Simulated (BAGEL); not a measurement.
# A workflow on Br2 (SMILES BrBr)

Aim: a single-point energy (HF/def2-SV(P)), then a single-point energy (NEVPT2(2,2)/def2-SV(P)), then the energy (CASPT2(2,2)/def2-SV(P)) of Br2. 

The results are computed with BAGEL 1.2.2.

**Experimental background.**

Measured properties of the free Br₂ molecule

All values concern gaseous Br₂, and all except those from [15] are compiled in reference works. The equilibrium bond length of the ground state, from molecular spectroscopy, is 228.10 pm [2]. The rotational constants are Bₑ = 0.082107 cm⁻¹ and B₀ = 0.081948 cm⁻¹ [6]. For ⁷⁹Br₂ the harmonic wavenumber ωₑ is 325.321 cm⁻¹ from molecular spectroscopy [2] and 325.26 ± 0.1 cm⁻¹ from resonance Raman scattering of the gas [7]. Another compiled harmonic value is 323.2 cm⁻¹ [8]. The isotopologue matters at this level, since ωₑ of ⁷⁹Br⁸¹Br lies about 2 cm⁻¹ below that of ⁷⁹Br₂.

The spectroscopic dissociation energy D₀ is 1.9707 eV [2]. Spin-orbit coupling stabilises the separated atoms more than the molecule and lowers this energy by roughly 0.3 eV, which is decisive for a calculation that omits it; zero-point motion takes off a further 0.02 eV. At 298 K the bond dissociation energy is given as 46.1 kcal/mol [1] and 193 kJ/mol [3], which agree after conversion.

The formation enthalpy of the gas is 30.91 kJ/mol at 298 K, relative to liquid bromine [4], and 10.922 ± 0.03 kcal/mol at 0 K [5], where the stable element is solid. Both therefore include the cohesion of a condensed phase.

The first ionisation potential is 10.52 eV [12], and the average dipole polarizability is 7.02 × 10⁻²⁴ cm³ [11].

Two Rydberg states were reached from the ground state by (2+1) REMPI in a supersonic jet in helium, at a rotational temperature of about 25 K. The v = 1 level of [²Π₁/₂]c 5d; 0g⁺ was excited at a two-photon energy of about 81405 cm⁻¹ [15]. For the v = 2 level of [²Π₃/₂]c 6d; 0g⁺ the one-photon energy was 40666.5 cm⁻¹ [15], and the transition takes two such photons. These are energies of single vibronic levels, not vertical excitation energies.

Two other bond lengths are 2.284 Å [10] and an average length of 2.286 Å [9]; the equilibrium length above is the one to compare with a calculated energy minimum.

The electron affinity is less certain. It is given as 2.6 eV [14] and 2.53 eV [13], the latter an older value that later measurements place slightly lower.

An absorption maximum of 483 nm is given for ⁷⁹Br₂ [7]. It belongs to the ³Π(0u⁺) component and is not the maximum of the visible band as a whole, which lies near 415 nm.

Sources

[1] a printed reference work, on bond dissociation energies of gaseous molecules
[2] a printed reference work, on vibration-rotation spectra and constants of diatomic molecules
[3] a printed reference work, on chemical bond energies of small molecules
[4] a printed reference work, on standard thermodynamic data and third law
[5] a printed reference work, on enthalpies of formation of small gas molecules
[6] a printed reference work, on rotational constants and moments of inertia of molecules
[7] a printed reference work, on resonance Raman spectroscopy of diatomic species
[8] a printed reference work, on vibrational spectra and constants of diatomic molecules
[9] a printed reference work, on bond lengths and bond energies of small molecules
[10] a printed reference work, on preparation and properties of halogen fluorides
[11] a printed reference work, on average electric dipole polarizabilities of molecules
[12] a printed reference work, on ionic radii, ionisation potentials and electron affinities
[13] a printed reference work, on electron affinities and ionization energies of molecules
[14] a printed reference work, on molecular dipole moments, polarizabilities and electron affinities
[15] "Predissociation Dynamics of Br2 in the [2Π1/2]c5d; 0g+ and [2Π3/2]c6d; 0g+ Rydberg States by Velocity Map Imaging Study" (2022, doi:10.1021/acsomega.2c02921)

This is context; the session makes no direct comparison.

## (1) The structure to begin with

Br2: 2 atoms, total charge 0, spin state singlet. SMILES: `BrBr`. The Br1–Br2 distance was set to 3.650 Å, away from the relaxed value.

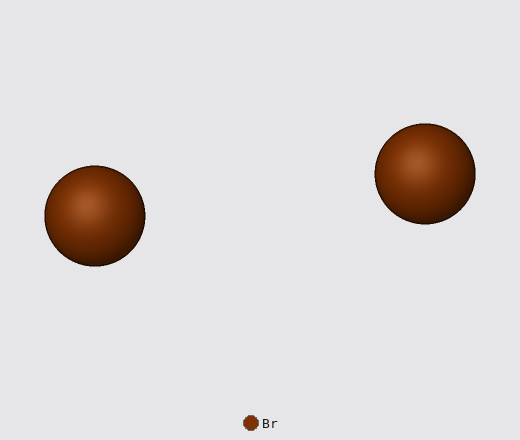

The structure, seen from a chosen angle (bromine brown).

## (2) The energy at HF/def2-SV(P) (density fitting with svp-jkfit) (run 1)

File input.json:

```json
{ "bagel" : [

{
  "title" : "molecule",
  "basis" : "def2-sv_p_.json",
  "df_basis" : "svp-jkfit",
  "geometry" : [
    { "atom" : "Br", "xyz" : [     4.04507782,    -1.35277934,     2.07255335 ] },
    { "atom" : "Br", "xyz" : [    -1.83866572,     0.61489798,    -0.94206627 ] }
  ]
},

{
  "title" : "hf"
},

{
  "title" : "print",
  "file" : "orbitals.molden",
  "orbitals" : true
}

]}
```

The basis set def2-SV(P) is read from a file made from the Basis Set Exchange's data (not shown).

Command:

```console
BAGEL_NUM_THREADS=1 BAGEL input.json > input.out
```

The log of the run:

```text
* using 1 threads per process

  ===============================================================
  ===============================================================

  *** Geometry ***

  { "atom" : "Br", "xyz" : [      4.045078,     -1.352779,      2.072553 ] },
  { "atom" : "Br", "xyz" : [     -1.838666,      0.614898,     -0.942066 ] },

  Number of auxiliary basis functions:      532

  Since a DF basis is specified, we compute 2- and 3-index integrals:
    o Being stored without compression. Storage requirement is 0.017 GB

  Number of basis functions:       64
  Number of electrons      :       70

    * METHOD: MOLECULE                             0.25

  *** RHF ***

  === Nuclear Repulsion ===
   177.5956949289

      * DIIS with orbital gradients will be used.

  === RHF iteration (def2-sv_p_.json) ===
      0      -5144.04634263          0.00247156           0.11
      1      -5144.05221635          0.00090664           0.10
      2      -5144.05275324          0.00029461           0.10
      3      -5144.05285111          0.00002312           0.10
      4      -5144.05285167          0.00000513           0.10
      5      -5144.05285169          0.00000138           0.10
      6      -5144.05285170          0.00000023           0.10
      7      -5144.05285170          0.00000003           0.10
      8      -5144.05285170          0.00000001           0.10
    * SCF iteration converged.

    * Permanent dipole moment:
           (   -0.000000,     0.000000,    -0.000000) a.u.

    * METHOD: HF                                   1.11

    * METHOD: PRINT                                0.01

  ===============================================================
```

Run time: 1.5 s. Hardware: 1 thread of Arm Neoverse V2, shared host; peak memory 0.14 GiB.

## (3) The energy at NEVPT2(2,2)/def2-SV(P) (density fitting with svp-jkfit) (run 2)

File calc.json:

```json
{ "bagel": [

{
  "title": "molecule",
  "basis": "def2-sv_p_.json",
  "df_basis": "svp-jkfit",
  "geometry": [
    { "atom": "Br", "xyz": [  4.04507782, -1.35277934,  2.07255335 ] },
    { "atom": "Br", "xyz": [ -1.83866572,  0.61489798, -0.94206627 ] }
  ]
},
{
  "title": "hf"
},
{
  "title": "nevpt2",
  "nstate": 1,
  "nact": 2,
  "nclosed": 34,
  "active": [35, 36],
  "maxiter": 200,
  "natocc": true,
  "ncore": 18
},
{
  "title": "print",
  "file": "orbitals.molden",
  "orbitals": true
}

]}
```

The basis set def2-SV(P) is read from a file made from the Basis Set Exchange's data (not shown).

Command:

```console
BAGEL_NUM_THREADS=1 BAGEL calc.json > calc.out
```

The log of the run:

```text
* using 1 threads per process

  ===============================================================
  ===============================================================

  *** Geometry ***

  { "atom" : "Br", "xyz" : [      4.045078,     -1.352779,      2.072553 ] },
  { "atom" : "Br", "xyz" : [     -1.838666,      0.614898,     -0.942066 ] },

  Number of auxiliary basis functions:      532

  Since a DF basis is specified, we compute 2- and 3-index integrals:
    o Being stored without compression. Storage requirement is 0.017 GB

  Number of basis functions:       64
  Number of electrons      :       70

    * METHOD: MOLECULE                             0.25

  *** RHF ***

  === Nuclear Repulsion ===
   177.5956949289

      * DIIS with orbital gradients will be used.

  === RHF iteration (def2-sv_p_.json) ===
      0      -5144.04634263          0.00247156           0.10
      1      -5144.05221635          0.00090664           0.10
      2      -5144.05275324          0.00029461           0.10
      3      -5144.05285111          0.00002312           0.10
      4      -5144.05285167          0.00000513           0.10
      5      -5144.05285169          0.00000138           0.10
      6      -5144.05285170          0.00000023           0.10
      7      -5144.05285170          0.00000003           0.10
      8      -5144.05285170          0.00000001           0.10
    * SCF iteration converged.

    * Permanent dipole moment:
           (   -0.000000,     0.000000,    -0.000000) a.u.

    * METHOD: HF                                   1.09

    * freezing 18 orbitals
  ---------------------------
      CASSCF calculation
  ---------------------------

    ==== Active orbitals : =====
         Orbital 35
         Orbital 36
    ============================

    * nstate   :      1
    * nclosed  :     34
    * nact     :      2
    * nvirt    :     28
  === CASSCF iteration (def2-sv_p_.json) ===

    * Using the second-order algorithm

      0  0     -5144.15272848     4.85e-03      0.03

      1  0     -5144.15981999     1.92e-04      0.43

      2  0     -5144.15982851     1.22e-05      0.43

      3  0     -5144.15982855     8.20e-07      0.45

      4  0     -5144.15982855     5.50e-08      0.44

      5  0     -5144.15982855     3.69e-09      0.41

    * Second-order optimization converged. *

     guess   0:   closed 1.                   open ..

  === FCI iteration ===

      0  0     -5144.04608378     7.82e-02      0.00
      1  0 *   -5144.15982855     1.10e-11      0.00

     * ci vector, state   0, <S^2> = 0.0000
       2.    -0.8088070196
       .2     0.5880741493

  === DF-NEVPT2 calculation ===

    * 3-index integral transformation done
    * assembly done

      NEVPT2 correlation energy:   -0.4248981596      0.06

          (+0)     -0.3395126901
          (+0)'    -0.0160208387
          (+1)     -0.0202071939
          (+1)'    -0.0000000000
          (+2)     -0.0002588546
          (-1)     -0.0486331260
          (-1)'     0.0000000000
          (-2)     -0.0002654564

      NEVPT2 total energy:       -5144.5847267050

    * METHOD: NEVPT2                               2.61

    * METHOD: PRINT                                0.01

  ===============================================================
```

Wall time 4.2 s (1 thread of Arm Neoverse V2, shared host); peak memory 0.14 GiB.

## (4) A single-point energy at CASPT2(2,2)/def2-SV(P) (density fitting with svp-jkfit) (run 3)

File job.json:

```json
{ "bagel": [

{
  "title": "molecule",
  "basis": "def2-sv_p_.json",
  "df_basis": "svp-jkfit",
  "angstrom": false,
  "geometry": [
    { "atom": "Br", "xyz": [  4.04507782, -1.35277934,  2.07255335 ] },
    { "atom": "Br", "xyz": [ -1.83866572,  0.61489798, -0.94206627 ] }
  ]
},
{ "title": "hf", "charge": 0 },
{
  "title": "casscf",
  "nstate": 1,
  "nact": 2,
  "nclosed": 34,
  "charge": 0,
  "nspin": 0,
  "active": [35, 36],
  "maxiter": 200,
  "natocc": true
},
{ "title": "print", "file": "orbitals.molden", "orbitals": true },
{ "title": "smith", "method": "caspt2", "ms": true, "xms": true, "sssr": true, "shift": 0.2, "shift_imag": true, "ncore": 18 }

]}
```

The basis set def2-SV(P) is read from a file made from the Basis Set Exchange's data (not shown).

Command:

```console
BAGEL_NUM_THREADS=1 BAGEL job.json > job.out
```

The log of the run:

```text
* using 1 threads per process

  ===============================================================
  ===============================================================

  *** Geometry ***

  { "atom" : "Br", "xyz" : [      4.045078,     -1.352779,      2.072553 ] },
  { "atom" : "Br", "xyz" : [     -1.838666,      0.614898,     -0.942066 ] },

  Number of auxiliary basis functions:      532

  Since a DF basis is specified, we compute 2- and 3-index integrals:
    o Being stored without compression. Storage requirement is 0.017 GB

  Number of basis functions:       64
  Number of electrons      :       70

    * METHOD: MOLECULE                             0.25

  *** RHF ***

  === Nuclear Repulsion ===
   177.5956949289

      * DIIS with orbital gradients will be used.

  === RHF iteration (def2-sv_p_.json) ===
      0      -5144.04634263          0.00247156           0.11
      1      -5144.05221635          0.00090664           0.10
      2      -5144.05275324          0.00029461           0.10
      3      -5144.05285111          0.00002312           0.10
      4      -5144.05285167          0.00000513           0.10
      5      -5144.05285169          0.00000138           0.10
      6      -5144.05285170          0.00000023           0.10
      7      -5144.05285170          0.00000003           0.10
      8      -5144.05285170          0.00000001           0.10
    * SCF iteration converged.

    * Permanent dipole moment:
           (   -0.000000,     0.000000,    -0.000000) a.u.

    * METHOD: HF                                   1.09

  ---------------------------
      CASSCF calculation
  ---------------------------

    ==== Active orbitals : =====
         Orbital 35
         Orbital 36
    ============================

    * nstate   :      1
    * nclosed  :     34
    * nact     :      2
    * nvirt    :     28
  === CASSCF iteration (def2-sv_p_.json) ===

    * Using the second-order algorithm

      0  0     -5144.15272848     4.85e-03      0.03

      1  0     -5144.15981999     1.92e-04      0.45

      2  0     -5144.15982851     1.22e-05      0.43

      3  0     -5144.15982855     8.20e-07      0.44

      4  0     -5144.15982855     5.50e-08      0.44

      5  0     -5144.15982855     3.69e-09      0.40

    * Second-order optimization converged. *

     guess   0:   closed 1.                   open ..

  === FCI iteration ===

      0  0     -5144.04608378     7.82e-02      0.00
      1  0 *   -5144.15982855     1.10e-11      0.00

     * ci vector, state   0, <S^2> = 0.0000
       2.    -0.8088070196
       .2     0.5880741493

    * METHOD: CASSCF                               2.40

    * METHOD: PRINT                                0.01

  === SMITH program ===

    * freezing 18 orbitals

    * Approximate memory requirement for SMITH calulation per MPI process:
      o Storage requirement for T-amplitude, lambda, and residual is 0.01 GB
      o Storage requirement for MO integrals is 0.00 GB
    * Calculating and saving rdm4f

    * Zeroth order energy : state  0       -0.5871005213

    * CASPT2 iteration is performed using orthogonal basis

      -------------------------------------------  CASPT2 iteration  ---------------------------------------------------
       #      aibj      arbs      arbi      airj      risj      airs      arst      rist         Etot      error   time
      ------------------------------------------------------------------------------------------------------------------

       0  -0.33854  -0.00035  -0.05263  -0.02209  -0.00039  -0.01581  -0.00000   0.00000   -0.4298022  0.0003316   0.03
       1  -0.33854  -0.00035  -0.05263  -0.02209  -0.00039  -0.01583  -0.00000   0.00000   -0.4298349  0.0000114   0.03
       2  -0.33854  -0.00035  -0.05263  -0.02209  -0.00039  -0.01583   0.00000  -0.00000   -0.4298349  0.0000010   0.03

      ------------------------------------------------------------------------------------------------------------------

    * CASPT2 energy : state  0    -5144.5913755983
        w/o shift correction      -5144.5896634816
        reference weight              0.9016642048

    * METHOD: SMITH                                0.30

  ===============================================================
```

Run time: 4.5 s. Hardware: 1 thread of Arm Neoverse V2, shared host; peak memory 0.14 GiB.

## (5) What came out

| quantity | value |
| --- | --- |
| run 1, HF/def2-SV(P): total energy | -5144.05285 Eh |
| run 1, HF/def2-SV(P): dipole moment | 0.00 D |
| run 1, HF/def2-SV(P): HOMO energy | -10.56 eV |
| run 1, HF/def2-SV(P): LUMO energy | -4.75 eV |
| run 1, HF/def2-SV(P): HOMO–LUMO gap | 5.81 eV |
| run 2, NEVPT2(2,2)/def2-SV(P): total energy | -5144.58473 Eh |
| run 3, CASPT2(2,2)/def2-SV(P): total energy | -5144.59138 Eh |

One bond (run 1, HF/def2-SV(P)) is far stretched, which a spin-restricted single reference describes badly; a broken-symmetry solution may lie lower.
